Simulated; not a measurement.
# UCCSDT(Q)/STO-3G run of HO2 (hydroperoxy)

What is the vertical ionisation energy of HO2 (hydroperoxy) at UCCSDT(Q)/STO-3G? 

The results are computed with an electronic-structure code.

51 further runs of the same task are left out: 16 that didn't finish, 35 set aside as unsound or not needed.

**Experimental background.**

Laser magnetic resonance on the gaseous radical gives the rotational constants. An early determination, taken from a reference work, has A = 20.358 ± 0.003 cm⁻¹, B = 1.1179 ± 0.0008 cm⁻¹ and C = 1.0567 ± 0.0005 cm⁻¹ [3].

Matrix-isolation spectroscopy gives the vibrational fundamentals. A reference work lists the O–H stretch at 3414 cm⁻¹, the bend at 1389 cm⁻¹ and the O–O stretch at 1101 cm⁻¹ [8]. Infrared spectra of carbon-doped solid argon at 10 K, irradiated with vacuum-ultraviolet light, show a band at 1388.5 cm⁻¹ that is assigned to HOO and labelled ν₁ [7]. Its position is that of the bend, usually numbered ν₂. The O–H stretch needs the most care in a comparison: a harmonic calculation on the free molecule should lie higher by roughly 250 cm⁻¹, mostly through anharmonicity, with a matrix shift of some 20 cm⁻¹ included.

Electron spectroscopy of the gas gives a vertical ionisation energy of 11.5 eV for the outermost valence shell [1]. Another reference work gives a first ionisation energy of 11.35 ± 0.01 eV [2]. The lower figure is what would be expected of an adiabatic threshold, so the two need not conflict.

Thermochemical compilations give the enthalpy of formation of the gas from the elements. One evaluation has 15.2 kJ/mol at 0 K and 12.3 kJ/mol at 298 K [4]. An older 298 K value of 13.8 ± 3.3 kJ/mol [6] agrees with the latter within its uncertainty, whereas another old value, 22.2 ± 8 kJ/mol [5], is too high. Zero-point motion raises the 0 K enthalpy by roughly 15 kJ/mol over a purely electronic reaction energy, because the radical holds more zero-point energy than the H₂ and O₂ from which it is formed.

Sources

[1] a printed reference work, on molecular photoionization in astrophysics and aeronomy
[2] a printed reference work, on ionisation energies of gas-phase atoms and small molecules
[3] a printed reference work, on laser magnetic resonance spectra of gaseous free radicals
[4] a printed reference work, on gas-phase enthalpies of formation of atmospheric species
[5] a printed reference work, on heats of formation of free radicals
[6] a printed reference work, on standard thermodynamic properties of minerals and gases
[7] "Laboratory experiments on the low temperature formation of carbonaceous grains in the ISM" (2017, arXiv:1710.08445)
[8] a printed reference work, on vibrational frequencies of small inorganic molecules

The runs below aren't set against these values.

## Step 1: The system as given

The species is HO2 (3 atoms), meant as a doublet with charge 0. As SMILES, `[O]O`. Geometry: relaxed at GFN2-xTB.

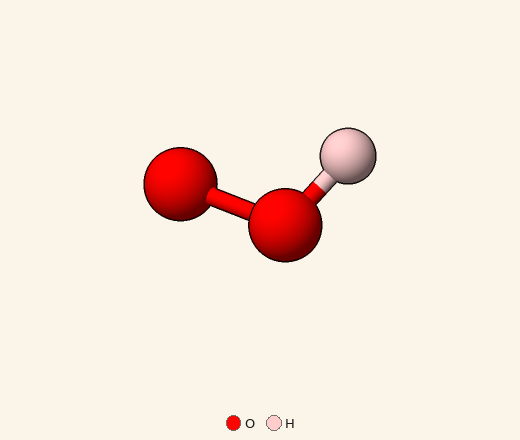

The structure, seen from a chosen angle (oxygen red, hydrogen pink).

## Step 2: The energy at UCCSDT(Q)/STO-3G

File molecule.yaml:

```yaml
basis:
  gaussian:
    orbitals: STO-3G
crystal:
  periodic: [false, false, false]
  atoms:
    - {symbol: O, position_ang: [-0.366460, 0.947510, -0.094170]}
    - {symbol: O, position_ang: [-0.239810, -0.346560, -0.168450]}
    - {symbol: H, position_ang: [0.606270, -0.600950, 0.262620]}
magnetization:
  spin_polarized: true
  initial_magnetization: 1
correlation:
  method: ccsdt_q
  frozen_orbitals: {H: 0, O: 1}
accuracy: high
scf:
  omitted_lower_state_checks: [cluster_reference, increment]
```

On the command line:

```console
dft run molecule.yaml --threads 1 --pin off --max-ram 2610MiB --events-out events.jsonl --progress --plain --runs-dir runs
```

Standard output:

```text
Warning: RAYON_NUM_THREADS=1 ignored (pool sized by the plan → 1); use --threads N
Functional definition: HF
  name "HF"
  exchange = exact_x
  correlation = 0
these checks for a lower state are left out or cut short: cluster_reference, increment
168 factors; integrals over basis functions are off by at most 3.9e-8 eV
mean field evaluation 1: about -4030.1823 eV, gradient 1.4e1 eV
mean field evaluation 2: about -4030.2960 eV, gradient 1.4e1 eV
mean field evaluation 4: about -4032.2212 eV, gradient 2.8e0 eV
mean field evaluation 8: about -4032.5170 eV, gradient 1.4e-1 eV
mean field evaluation 16: about -4032.5141 eV, gradient 1.4e-8 eV
mean field evaluation 32: about -4032.4691 eV, gradient 1.2e0 eV
mean field -4032.51412797 eV, -148.1921608668 hartree, gradient 1.5e-8 eV, S^2 0.753210; 6 other end points of the search recorded, 0 dependent functions left out
2 core orbitals not correlated: weight in the atoms' cores, before any rotation towards them, 1.000 or more for the frozen orbitals, at most 0.000 for the correlated occupied ones
reference -4032.51412797 eV, -148.1921608668 hartree; 7, 6 occupied and 2, 3 virtual orbitals, 168 factors
second order -1.58666652 eV of doubles, -0.00000000 eV of singles
cycle   1  -1.92835640 eV  change   -3.4e-1 eV  update   6.2e-2
cycle   2  -2.19725239 eV  change   -2.7e-1 eV  update   3.2e-2
cycle   3  -2.26234220 eV  change   -6.5e-2 eV  update   1.6e-2
cycle   4  -2.27401571 eV  change   -1.2e-2 eV  update   7.4e-3
cycle   5  -2.27431703 eV  change   -3.0e-4 eV  update   2.3e-3
cycle   6  -2.27515810 eV  change   -8.4e-4 eV  update   9.4e-4
cycle   7  -2.27476049 eV  change    4.0e-4 eV  update   3.0e-4
cycle   8  -2.27495646 eV  change   -2.0e-4 eV  update   1.2e-4
cycle   9  -2.27497192 eV  change   -1.5e-5 eV  update   5.9e-5
cycle  10  -2.27493202 eV  change    4.0e-5 eV  update   2.1e-5
cycle  11  -2.27493272 eV  change   -7.0e-7 eV  update   9.1e-6
cycle  12  -2.27493749 eV  change   -4.8e-6 eV  update   4.6e-6
cycle  13  -2.27494161 eV  change   -4.1e-6 eV  update   2.3e-6
cycle  14  -2.27493942 eV  change    2.2e-6 eV  update   1.2e-6
cycle  15  -2.27493853 eV  change    8.9e-7 eV  update   4.6e-7
cycle  16  -2.27493830 eV  change    2.3e-7 eV  update   2.7e-7
cycle  17  -2.27493856 eV  change   -2.6e-7 eV  update   1.3e-7
cycle  18  -2.27493870 eV  change   -1.4e-7 eV  update   6.8e-8
cycle  19  -2.27493873 eV  change   -2.9e-8 eV  update   3.8e-8
cycle  20  -2.27493868 eV  change    5.3e-8 eV  update   2.5e-8
cycle  21  -2.27493870 eV  change   -2.7e-8 eV  update   3.6e-8
cycle  22  -2.27493872 eV  change   -1.6e-8 eV  update   1.7e-8
cycle  23  -2.27493872 eV  change   3.2e-10 eV  update   8.2e-9
cycle  24  -2.27493872 eV  change    2.5e-9 eV  update   3.7e-9
cycle  25  -2.27493871 eV  change    2.6e-9 eV  update   1.8e-9
cycle  26  -2.27493871 eV  change    1.5e-9 eV  update  9.5e-10
perturbative correction -0.00128995 eV, -0.0000474046 hartree
Total energy: -4034.79035663 eV, -148.2758107271 hartree
Checks for a lower state left out: cluster_reference, increment
```

Wall time 0.42 s (1 thread of Arm Neoverse V2, shared host).

## Step 3: The singlet cation

File input.yaml:

```yaml
basis:
  gaussian: {orbitals: STO-3G}
crystal:
  periodic: [false, false, false]
  atoms:
    - {symbol: O, position_ang: [-0.366460, 0.947510, -0.094170]}
    - {symbol: O, position_ang: [-0.239810, -0.346560, -0.168450]}
    - {symbol: H, position_ang: [0.606270, -0.600950, 0.262620]}
total_charge: 1
correlation: {method: ccsdt_q, frozen_orbitals: {H: 0, O: 1}}
accuracy: high
scf: {omitted_lower_state_checks: [cluster_reference, increment]}
```

On the command line:

```console
dft run input.yaml --threads 1 --pin off --max-ram 2610MiB --events-out events.jsonl --progress --plain --runs-dir runs
```

Standard output:

```text
Warning: RAYON_NUM_THREADS=1 ignored (pool sized by the plan → 1); use --threads N
[... 4 set-up lines as earlier in the session ...]
these checks for a lower state are left out or cut short: cluster_reference, increment
168 factors; integrals over basis functions are off by at most 3.9e-8 eV
mean field evaluation 1: about -4021.3340 eV, gradient 1.4e1 eV
mean field evaluation 2: about -4021.4106 eV, gradient 1.4e1 eV
mean field evaluation 4: about -4022.1090 eV, gradient 2.0e0 eV
mean field evaluation 8: about -4022.1643 eV, gradient 1.4e-2 eV
mean field evaluation 16: about -4018.8249 eV, gradient 1.6e1 eV
mean field evaluation 32: about -4022.1735 eV, gradient 3.7e-4 eV
mean field -4022.16360671 eV, -147.8117862263 hartree, gradient 2.0e-8 eV, S^2 0.000000; 3 other end points of the search recorded, 0 dependent functions left out; unrestricted orbitals would lower it
2 core orbitals not correlated: weight in the atoms' cores, before any rotation towards them, 1.000 or more for the frozen orbitals, at most 0.000 for the correlated occupied ones
reference -4022.16360671 eV, -147.8117862263 hartree; 6, 6 occupied and 3, 3 virtual orbitals, 168 factors
second order -4.12849642 eV of doubles, -0.00000000 eV of singles
cycle   1  -4.10799687 eV  change    2.0e-2 eV  update   1.6e-1
cycle   2  -4.59687521 eV  change   -4.9e-1 eV  update   7.9e-2
cycle   3  -5.00632601 eV  change   -4.1e-1 eV  update   4.2e-2
cycle   4  -4.96100161 eV  change    4.5e-2 eV  update   1.1e-2
cycle   5  -4.98121880 eV  change   -2.0e-2 eV  update   5.5e-3
cycle   6  -4.99104678 eV  change   -9.8e-3 eV  update   3.5e-3
cycle   7  -4.98454308 eV  change    6.5e-3 eV  update   2.7e-3
cycle   8  -4.98826388 eV  change   -3.7e-3 eV  update   2.0e-3
cycle   9  -4.99233594 eV  change   -4.1e-3 eV  update   8.0e-4
cycle  10  -4.99101549 eV  change    1.3e-3 eV  update   3.3e-4
cycle  11  -4.99120852 eV  change   -1.9e-4 eV  update   1.3e-4
cycle  12  -4.99120398 eV  change    4.5e-6 eV  update   4.6e-5
cycle  13  -4.99126984 eV  change   -6.6e-5 eV  update   2.1e-5
cycle  14  -4.99125203 eV  change    1.8e-5 eV  update   7.7e-6
cycle  15  -4.99125219 eV  change   -1.6e-7 eV  update   3.7e-6
cycle  16  -4.99125345 eV  change   -1.3e-6 eV  update   1.5e-6
cycle  17  -4.99125395 eV  change   -5.0e-7 eV  update   5.9e-7
cycle  18  -4.99125370 eV  change    2.5e-7 eV  update   3.2e-7
cycle  19  -4.99125324 eV  change    4.6e-7 eV  update   1.8e-7
cycle  20  -4.99125325 eV  change   -1.6e-8 eV  update   9.1e-8
cycle  21  -4.99125286 eV  change    3.9e-7 eV  update   6.1e-8
cycle  22  -4.99125274 eV  change    1.2e-7 eV  update   1.9e-7
cycle  23  -4.99125293 eV  change   -1.9e-7 eV  update   1.3e-7
cycle  24  -4.99125263 eV  change    3.0e-7 eV  update   8.9e-8
cycle  25  -4.99125264 eV  change   -6.7e-9 eV  update   5.2e-8
cycle  26  -4.99125269 eV  change   -5.6e-8 eV  update   3.2e-8
cycle  27  -4.99125283 eV  change   -1.4e-7 eV  update   2.2e-8
cycle  28  -4.99125285 eV  change   -2.1e-8 eV  update   5.1e-9
cycle  29  -4.99125286 eV  change   -1.4e-9 eV  update   1.8e-9
cycle  30  -4.99125285 eV  change    2.6e-9 eV  update  8.9e-10
cycle  31  -4.99125285 eV  change   9.9e-10 eV  update  3.4e-10
perturbative correction -0.02296550 eV, -0.0008439664 hartree
Total energy: -4027.17782506 eV, -147.9960553519 hartree
Checks for a lower state left out: cluster_reference, increment
```

It took 0.34 s on 1 thread of Arm Neoverse V2, shared host.

## Step 4: What came out

Level: UCCSDT(Q)/STO-3G, 2 core orbitals frozen.

| quantity | value |
| --- | --- |
| doublet HO2: total energy | -148.27581 Eh |
| doublet HO2: correlation energy (2 core orbitals frozen) | -83.6 mEh |
| doublet HO2: ⟨S²⟩ of the reference determinant | 0.753 |
| doublet HO2: T1 diagnostic | 0.026 |
| singlet cation: total energy | -147.99606 Eh |
| singlet cation: correlation energy (2 core orbitals frozen) | -184.3 mEh |
| singlet cation: T1 diagnostic | 0.041 |
| vertical ionisation energy (to the singlet cation) | 7.613 eV |

In words: The vertical ionisation energy comes to 7.61 eV (176 kcal/mol). Only the singlet of the ionised species was computed; a triplet could lie lower. In a minimal basis such a difference can be off by several eV, whatever the method. The T1 diagnostic (singlet cation) of 0.041 is above the customary mark for such species, so a single reference may not serve. The restricted solution (singlet cation) is unstable to spin breaking: an unrestricted one lies lower.
